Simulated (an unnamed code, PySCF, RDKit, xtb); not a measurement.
# Solving C2H6, step by step, part 2 of 2

Only the formula C2H6 is given. Aim: find the structure of lowest free energy at 298.15 K, then its properties.

xtb, the unnamed code and PySCF; isolated molecules. Earlier steps stand in the parts before.

## (12) Frequencies after a tight-binding relaxation (GFN2-xTB)

Input file start.xyz:

```xyz
8
c252a
C     -1.502322    -0.539365    -0.888995
C     -2.700914     0.285947    -1.337153
H     -0.956722    -0.960973    -1.748467
H     -0.786014     0.067118    -0.311755
H     -1.807799    -1.382809    -0.249143
H     -3.246600     0.707433    -0.477676
H     -2.395428     1.129477    -1.976889
H     -3.417152    -0.320504    -1.914515
```

The run is started by

```
$ xtb start.xyz --gfn 2 --ohess tight
```

Standard output, shortened:

```text
* xtb version 6.7.1
[...]
          :  # basis functions                  14          :
[...]
          :  # electrons                        14          :
[...]
          :  Hamiltonian                  GFN2-xTB          :
[...]
          :  net charge                          0          :
          :  unpaired electrons                  0          :
[...]
   *** convergence criteria satisfied after 8 iterations ***
[...]
   *** GEOMETRY OPTIMIZATION CONVERGED AFTER 5 ITERATIONS ***
[...]
   *** convergence criteria satisfied after 3 iterations ***
[...]
         ::                     SUMMARY                     ::
         :::::::::::::::::::::::::::::::::::::::::::::::::::::
         :: total energy              -7.336370662699 Eh    ::
         :: gradient norm              0.000057066794 Eh/a0 ::
         :: HOMO-LUMO gap             15.502572012195 eV    ::
         ::.................................................::
         :: SCC energy                -7.453868623602 Eh    ::
         :: -> isotropic ES            0.002037619603 Eh    ::
         :: -> anisotropic ES          0.003092971664 Eh    ::
         :: -> anisotropic XC          0.005384925452 Eh    ::
         :: -> dispersion             -0.002033921435 Eh    ::
         :: repulsion energy           0.117497960903 Eh    ::
         :: add. restraining           0.000000000000 Eh    ::
         :: total charge              -0.000000000000 e     ::
         :::::::::::::::::::::::::::::::::::::::::::::::::::::
[...]
         7        2.0000           -0.4353418             -11.8463 (HOMO)
         8                          0.1343672               3.6563 (LUMO)
[...]
     #   Z          covCN         q      C6AA      α(0)
     1   6          3.750    -0.097    22.414     6.752
     2   6          3.750    -0.097    22.414     6.752
     3   1          0.925     0.032     2.554     2.499
     4   1          0.925     0.032     2.554     2.499
     5   1          0.925     0.032     2.554     2.499
     6   1          0.925     0.032     2.554     2.499
     7   1          0.925     0.032     2.554     2.499
     8   1          0.925     0.032     2.554     2.499
[...]
          | TOTAL ENERGY               -7.336370662699 Eh   |
          | TOTAL ENTHALPY             -7.257728613845 Eh   |
          | TOTAL FREE ENERGY          -7.283553891229 Eh   |
          | GRADIENT NORM               0.000057066786 Eh/α |
[...]
```

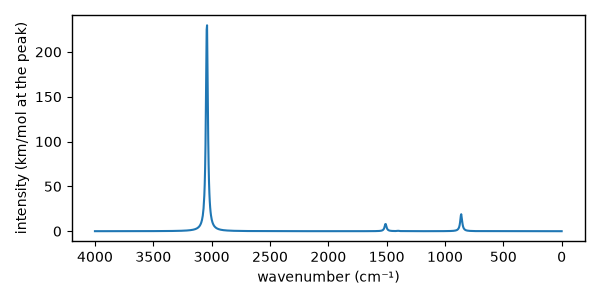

Harmonic infrared spectrum, unscaled, lines broadened by 10 cm⁻¹.

## (13) Electronic excitations (TD-CAM-B3LYP/def2-SVPD)

An in-house driver calls PySCF's response routines at TD-CAM-B3LYP/def2-SVPD; it has no typed input.

Standard output:

```text
coarse grid: 5896 points
cycle   1  E = -79.6896448041  dE = -1.075e-01  |g| = 1.990e-01  |ddm| = 3.028e+00
cycle   2  E = -79.6932988537  dE = -3.654e-03  |g| = 1.693e-01  |ddm| = 4.025e-01
cycle   3  E = -79.7007351717  dE = -7.436e-03  |g| = 1.059e-02  |ddm| = 1.882e-01
cycle   4  E = -79.7007690313  dE = -3.386e-05  |g| = 1.492e-03  |ddm| = 1.909e-02
cycle   5  E = -79.7007696391  dE = -6.078e-07  |g| = 1.385e-04  |ddm| = 3.045e-03
final grid: 54648 points
cycle   6  E = -79.7175567938  dE = -1.245e-05  |g| = 2.359e-03  |ddm| = 2.682e-02
cycle   7  E = -79.7175570767  dE = -2.829e-07  |g| = 2.147e-03  |ddm| = 5.992e-03
cycle   8  E = -79.7175582600  dE = -1.183e-06  |g| = 4.759e-05  |ddm| = 2.297e-03
cycle   9  E = -79.7175582608  dE = -8.022e-10  |g| = 9.575e-06  |ddm| = 1.460e-04
converged SCF energy = -79.7175582608

Static polarisability (au): isotropic 28.544, principal 27.410 27.410 30.813

Singlet excitations
state   eV       nm        f      main configurations
  1   9.1632    135.3   0.00000   H->L 0.71, H-1->L 0.27
  2   9.1634    135.3   0.00000   H-1->L 0.71, H->L 0.27
  3  10.0961    122.8   0.00000   H-2->L 0.98
  4  10.1379    122.3   0.12862   H->L+1 0.78, H-1->L+1 0.18
  5  10.1379    122.3   0.12862   H-1->L+1 0.78, H->L+1 0.18
  6  11.0433    112.3   0.24940   H-2->L+1 0.99
  7  11.1577    111.1   0.00000   H->L+3 0.43, H-1->L+2 0.42
  8  11.1602    111.1   0.07806   H-1->L+2 0.45, H->L+3 0.45

Triplet excitations (Tamm-Dancoff, eV): 8.8633 8.8636 9.7120
```

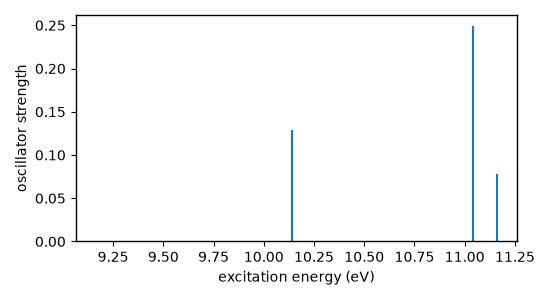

Vertical excitations as sticks.

The roots found:

| excited state | energy (eV) | strength |
| --- | --- | --- |
| 1 | 9.163 | 0.0000 |
| 2 | 9.163 | 0.0000 |
| 3 | 10.096 | 0.0000 |
| 4 | 10.138 | 0.1286 |
| 5 | 10.138 | 0.1286 |
| 6 | 11.043 | 0.2494 |
| 7 | 11.158 | 0.0000 |
| 8 | 11.160 | 0.0781 |

## (14) NMR shieldings (GIAO PBE0/pcSseg-1)

An in-house driver calls PySCF's response routines at GIAO PBE0/pcSseg-1; it has no typed input.

Standard output:

```text
coarse grid: 5896 points
cycle   1  E = -79.6746788993  dE = -1.247e-01  |g| = 2.902e-01  |ddm| = 2.115e+00
cycle   2  E = -79.6685699416  dE =  6.109e-03  |g| = 3.350e-01  |ddm| = 4.802e-01
cycle   3  E = -79.6980795611  dE = -2.951e-02  |g| = 1.024e-02  |ddm| = 2.453e-01
cycle   4  E = -79.6981000981  dE = -2.054e-05  |g| = 2.221e-03  |ddm| = 8.206e-03
cycle   5  E = -79.6981011774  dE = -1.079e-06  |g| = 7.030e-05  |ddm| = 1.849e-03
final grid: 54648 points
cycle   6  E = -79.7102446668  dE = -9.935e-06  |g| = 5.647e-03  |ddm| = 1.125e-02
cycle   7  E = -79.7102418421  dE =  2.825e-06  |g| = 6.582e-03  |ddm| = 8.501e-03
cycle   8  E = -79.7102529311  dE = -1.109e-05  |g| = 8.554e-05  |ddm| = 4.552e-03
cycle   9  E = -79.7102529326  dE = -1.500e-09  |g| = 1.665e-05  |ddm| = 7.362e-05
cycle  10  E = -79.7102529327  dE = -5.677e-11  |g| = 5.435e-07  |ddm| = 1.414e-05
converged SCF energy = -79.7102529327

GIAO shielding tensors (ppm)
atom      isotropic    diamagn.    paramagn.     s11        s22        s33       span
  0 C      175.030     250.354     -75.324    170.474    170.474    184.142     13.667
  1 C      175.030     243.708     -68.677    170.475    170.475    184.142     13.667
  2 H       30.333      31.068      -0.736     26.235     28.168     36.595     10.360
  3 H       30.333      33.081      -2.749     26.235     28.168     36.595     10.360
  4 H       30.333      30.901      -0.569     26.235     28.168     36.595     10.360
  5 H       30.333      28.012       2.321     26.235     28.168     36.595     10.360
  6 H       30.332      28.179       2.154     26.235     28.168     36.595     10.361
  7 H       30.333      25.999       4.334     26.235     28.168     36.595     10.360
```

Isotropic shieldings, averaged over atoms that the bond graph makes equivalent (absolute, not shifts):

| atoms | shielding (ppm) |
| --- | --- |
| C1, C2 | 175.0 |
| H3, H4, H5, H6, H7, H8 | 30.33 |

## (15) The cation at the same geometry (PBE0/def2-TZVPD)

Input file input.yaml:

```yaml
crystal:
  periodic: [false, false, false]
  atoms:
    - {symbol: C, position_ang: [-1.502322, -0.539365, -0.888995]}
    - {symbol: C, position_ang: [-2.700914, 0.285947, -1.337153]}
    - {symbol: H, position_ang: [-0.956722, -0.960973, -1.748467]}
    - {symbol: H, position_ang: [-0.786014, 0.067118, -0.311755]}
    - {symbol: H, position_ang: [-1.807799, -1.382809, -0.249143]}
    - {symbol: H, position_ang: [-3.246600, 0.707433, -0.477676]}
    - {symbol: H, position_ang: [-2.395428, 1.129477, -1.976889]}
    - {symbol: H, position_ang: [-3.417152, -0.320504, -1.914515]}
basis:
  gaussian:
    orbitals: def2-TZVPD
total_charge: 1
magnetization:
  spin_polarized: true
  initial_magnetization: 1
hamiltonian:
  xc: pbe0
```

The run is started by

```
$ dft run input.yaml --threads 1 --pin off --max-ram 2610MiB --events-out events.jsonl --progress --plain --runs-dir runs
```

Standard output:

```text
Warning: RAYON_NUM_THREADS=1 ignored (pool sized by the plan → 1); use --threads N
[... 2 set-up lines as earlier in the session ...]
  parameter a = 0.25
  parameter kappa = 0.804
  parameter beta = 0.06672455060314922
  exchange = (1 - a)*pbe_x(kappa = kappa, mu = beta*pi^2/3) + a*exact_x
  correlation = pbe_c(beta = beta)
654 factors; their error is unknown
mean field evaluation 1: about -2148.3808 eV, gradient 4.6e1 eV
mean field evaluation 2: about -2142.6248 eV, gradient 5.3e1 eV
mean field evaluation 4: about -2157.9695 eV, gradient 1.5e0 eV
mean field evaluation 8: about -2157.9621 eV, gradient 4.3e-2 eV
mean field evaluation 16: about -2157.9498 eV, gradient 1.9e0 eV
mean field evaluation 32: about -2157.9836 eV, gradient 1.0e-1 eV
mean field evaluation 64: about -2157.8576 eV, gradient 3.9e0 eV
mean field -2157.97177721 eV, -79.3040000867 hartree, gradient 1.2e-6 eV, S^2 0.753963; 9 other end points of the search recorded, 0 dependent functions left out
reference -2157.97180270 eV, -79.3040010235 hartree; 9, 8 occupied and 119, 120 virtual orbitals, 654 factors
Total energy: -2157.97180270 eV, -79.3040010235 hartree
```

Run time: 17 s. Hardware: 1 thread of Arm Neoverse V2, shared host.

Difference from the parent: 12.14 eV.

## (16) The anion at the same geometry (PBE0/def2-TZVPD)

input.yaml: that of step 15 with these lines changed.

```diff
@@ -14,3 +14,3 @@
     orbitals: def2-TZVPD
-total_charge: 1
+total_charge: -1
 magnetization:
@@ -19,2 +19,4 @@
 hamiltonian:
-  xc: pbe0
+  xc: {name: PBE0}
+scf:
+  lower_state_search: off
```

The run is started by

```
$ dft run input.yaml --threads 1 --pin off --max-ram 2610MiB --events-out events.jsonl --progress --plain --runs-dir runs
```

Standard output, shortened:

```text
Warning: RAYON_NUM_THREADS=1 ignored (pool sized by the plan → 1); use --threads N
[... 2 set-up lines as earlier in the session ...]
[...]
654 factors; their error is unknown
[...]
a density is far from that of the atoms, so the factors are made again for it
948 factors; integrals over basis functions are off by at most 8.1e-4 eV
mean field -2168.56052528 eV, -79.6931294008 hartree, gradient 8.9e-6 eV, S^2 0.750207; 0 other end points of the search recorded, 0 dependent functions left out
reference -2168.56055309 eV, -79.6931304228 hartree; 10, 9 occupied and 118, 119 virtual orbitals, 948 factors
Total energy: -2168.56055309 eV, -79.6931304228 hartree
Checks for a lower state left out: stability, starts, cluster_reference, orbital_swaps, neighbouring_geometries, increment
```

Run time: 3.9 s. Hardware: 1 thread of Arm Neoverse V2, shared host.

Parent less the species with the added electron: -1.55 eV. The extra electron isn't bound at this geometry, so the number measures the basis, not the molecule.

## (17) The triplet at the same geometry (PBE0/def2-TZVPD)

input.yaml: that of step 16 with these lines changed.

```diff
@@ -12,11 +12,5 @@
 basis:
-  gaussian:
-    orbitals: def2-TZVPD
-total_charge: -1
-magnetization:
-  spin_polarized: true
-  initial_magnetization: 1
-hamiltonian:
-  xc: {name: PBE0}
-scf:
-  lower_state_search: off
+  gaussian: {orbitals: def2-TZVPD}
+magnetization: {spin_polarized: true, initial_magnetization: 2}
+total_charge: 0
+hamiltonian: {xc: {name: PBE0}}
```

The run is started by

```
$ dft run input.yaml --threads 1 --pin off --max-ram 2610MiB --events-out events.jsonl --progress --plain --runs-dir runs
```

Standard output, shortened:

```text
Warning: RAYON_NUM_THREADS=1 ignored (pool sized by the plan → 1); use --threads N
[... 7 set-up lines as earlier in the session ...]
654 factors; their error is unknown
mean field evaluation 1: about -2156.9273 eV, gradient 3.0e1 eV
mean field evaluation 2: about -2156.5998 eV, gradient 3.1e1 eV
mean field evaluation 4: about -2161.4227 eV, gradient 4.5e-1 eV
mean field evaluation 8: about -2161.3964 eV, gradient 9.1e-3 eV
mean field evaluation 16: about -2161.3964 eV, gradient 1.1e-3 eV
mean field evaluation 32: about -2161.3964 eV, gradient 1.4e-5 eV
mean field -2161.39641467 eV, -79.4298531921 hartree, gradient 5.1e-6 eV, S^2 2.003724; 5 other end points of the search recorded, 0 dependent functions left out
reference -2161.39644865 eV, -79.4298544406 hartree; 10, 8 occupied and 118, 120 virtual orbitals, 654 factors
Total energy: -2161.39644865 eV, -79.4298544406 hartree
```

It took 16 s on 1 thread of Arm Neoverse V2, shared host.

It lies 8.71 eV above the singlet.

## (18) Stability of the closed-shell solution (PBE0/def2-SVP)

Input file run.py:

```python
from pyscf import gto, dft

mol = gto.M(
    atom='''
C     -1.502322    -0.539365    -0.888995
C     -2.700914     0.285947    -1.337153
H     -0.956722    -0.960973    -1.748467
H     -0.786014     0.067118    -0.311755
H     -1.807799    -1.382809    -0.249143
H     -3.246600     0.707433    -0.477676
H     -2.395428     1.129477    -1.976889
H     -3.417152    -0.320504    -1.914515
''',
    verbose=3,
    max_memory=1860,
    basis='def2-svp',
    charge=0,
)

calc0 = dft.RKS(mol, xc='pbe0')
calc0 = calc0.density_fit(auxbasis='def2-universal-jkfit')
calc0.max_cycle = 100
calc0.grids.level = 3
calc0.kernel()
if not calc0.converged:
    calc0 = calc0.newton().run(calc0.mo_coeff, calc0.mo_occ)

etot = calc0.e_tot
print('E = %.10f Eh' % etot)
mo_i, mo_e, stable_i, stable_e = calc0.stability(internal=True, external=True, return_status=True)
print('stable: internal', stable_i, 'external', stable_e)
```

The run is started by

```
$ OMP_NUM_THREADS=1 python run.py
```

Standard output:

```text
converged SCF energy = -79.6641307441669
E = -79.6641307442 Eh
<class 'pyscf.df.df_jk.DFRKS'> wavefunction is stable in the internal stability analysis
<class 'pyscf.df.df_jk.DFRKS'> wavefunction is stable in the real -> complex stability analysis
<class 'pyscf.df.df_jk.DFRKS'> wavefunction is stable in the RHF/RKS -> UHF/UKS stability analysis
stable: internal True external True
```

## (19) Outcome

What follows sums up all 2 parts.

```
                                                     quantity                                                                  value
                                       lowest structure found                                                       CC, singlet, D3d
                                                       funnel  1 starts, 1 minima at GFN2-xTB, 2 screening runs, 2 relaxed, 1 ranked
harmonic wavenumbers, lowest and highest (r2SCAN-D4/def2-SVP)                                                      326 and 3134 cm⁻¹
                          rotational constants, same geometry                                                     2.654, 0.6656 cm⁻¹
                              dipole moment (PBE0/def2-TZVPD)                                                                 0.00 D
                                HOMO energy (PBE0/def2-TZVPD)                                                               -9.53 eV
                                LUMO energy (PBE0/def2-TZVPD)                                                                0.51 eV
                              HOMO–LUMO gap (PBE0/def2-TZVPD)                                                               10.05 eV
                   lowest excitation (TD-CAM-B3LYP/def2-SVPD)                                                    9.16 eV (f = 0.000)
          lowest triplet excitation, same level, Tamm-Dancoff                                                                8.86 eV
                                   vertical ionisation energy                                                               12.14 eV
                                   vertical electron affinity                     -1.55 eV (unbound: the value depends on the basis)
                                vertical triplet less singlet                                                               +8.71 eV
```

What this shows: `CC` comes out lowest. A measured ionisation energy is 11.5 eV (a printed reference work, monograph). The calculated vertical ionisation energy of 12.14 eV is off by +0.64 eV. Unless marked vertical, the measured value is likely adiabatic, which lies below the vertical one, so the like-for-like miss differs. Measured bands beside the harmonic value that lies nearest after scaling by 0.96 (printed unscaled): 994.8 cm⁻¹ (296.15 K; a printed reference work, other), calculated 1023 cm⁻¹; 2880 cm⁻¹ (10 K; molecule matrix; “UV-photoprocessing of acetic acid (CH3COOH)-bearing interstellar ice analogs”, 2023, arxiv:2312.01845), calculated 3032 cm⁻¹; 2973 cm⁻¹ (10 K; molecule matrix; “UV-photoprocessing of acetic acid (CH3COOH)-bearing interstellar ice analogs”, 2023, arxiv:2312.01845), calculated 3112 cm⁻¹. The calculated values lie +2.9 to +5.3 % away; anharmonicity is left out, and bands are matched by nearness alone, so a match can be wrong and a large miss can look smaller than it is. Of 4 measured bands 3 are shown: one to each calculated mode, the highest modes. Lowest found is not proven lowest: the search is finite, and each finalist counts with one conformer. Patterns outside the rules of the enumeration were met only by chance.
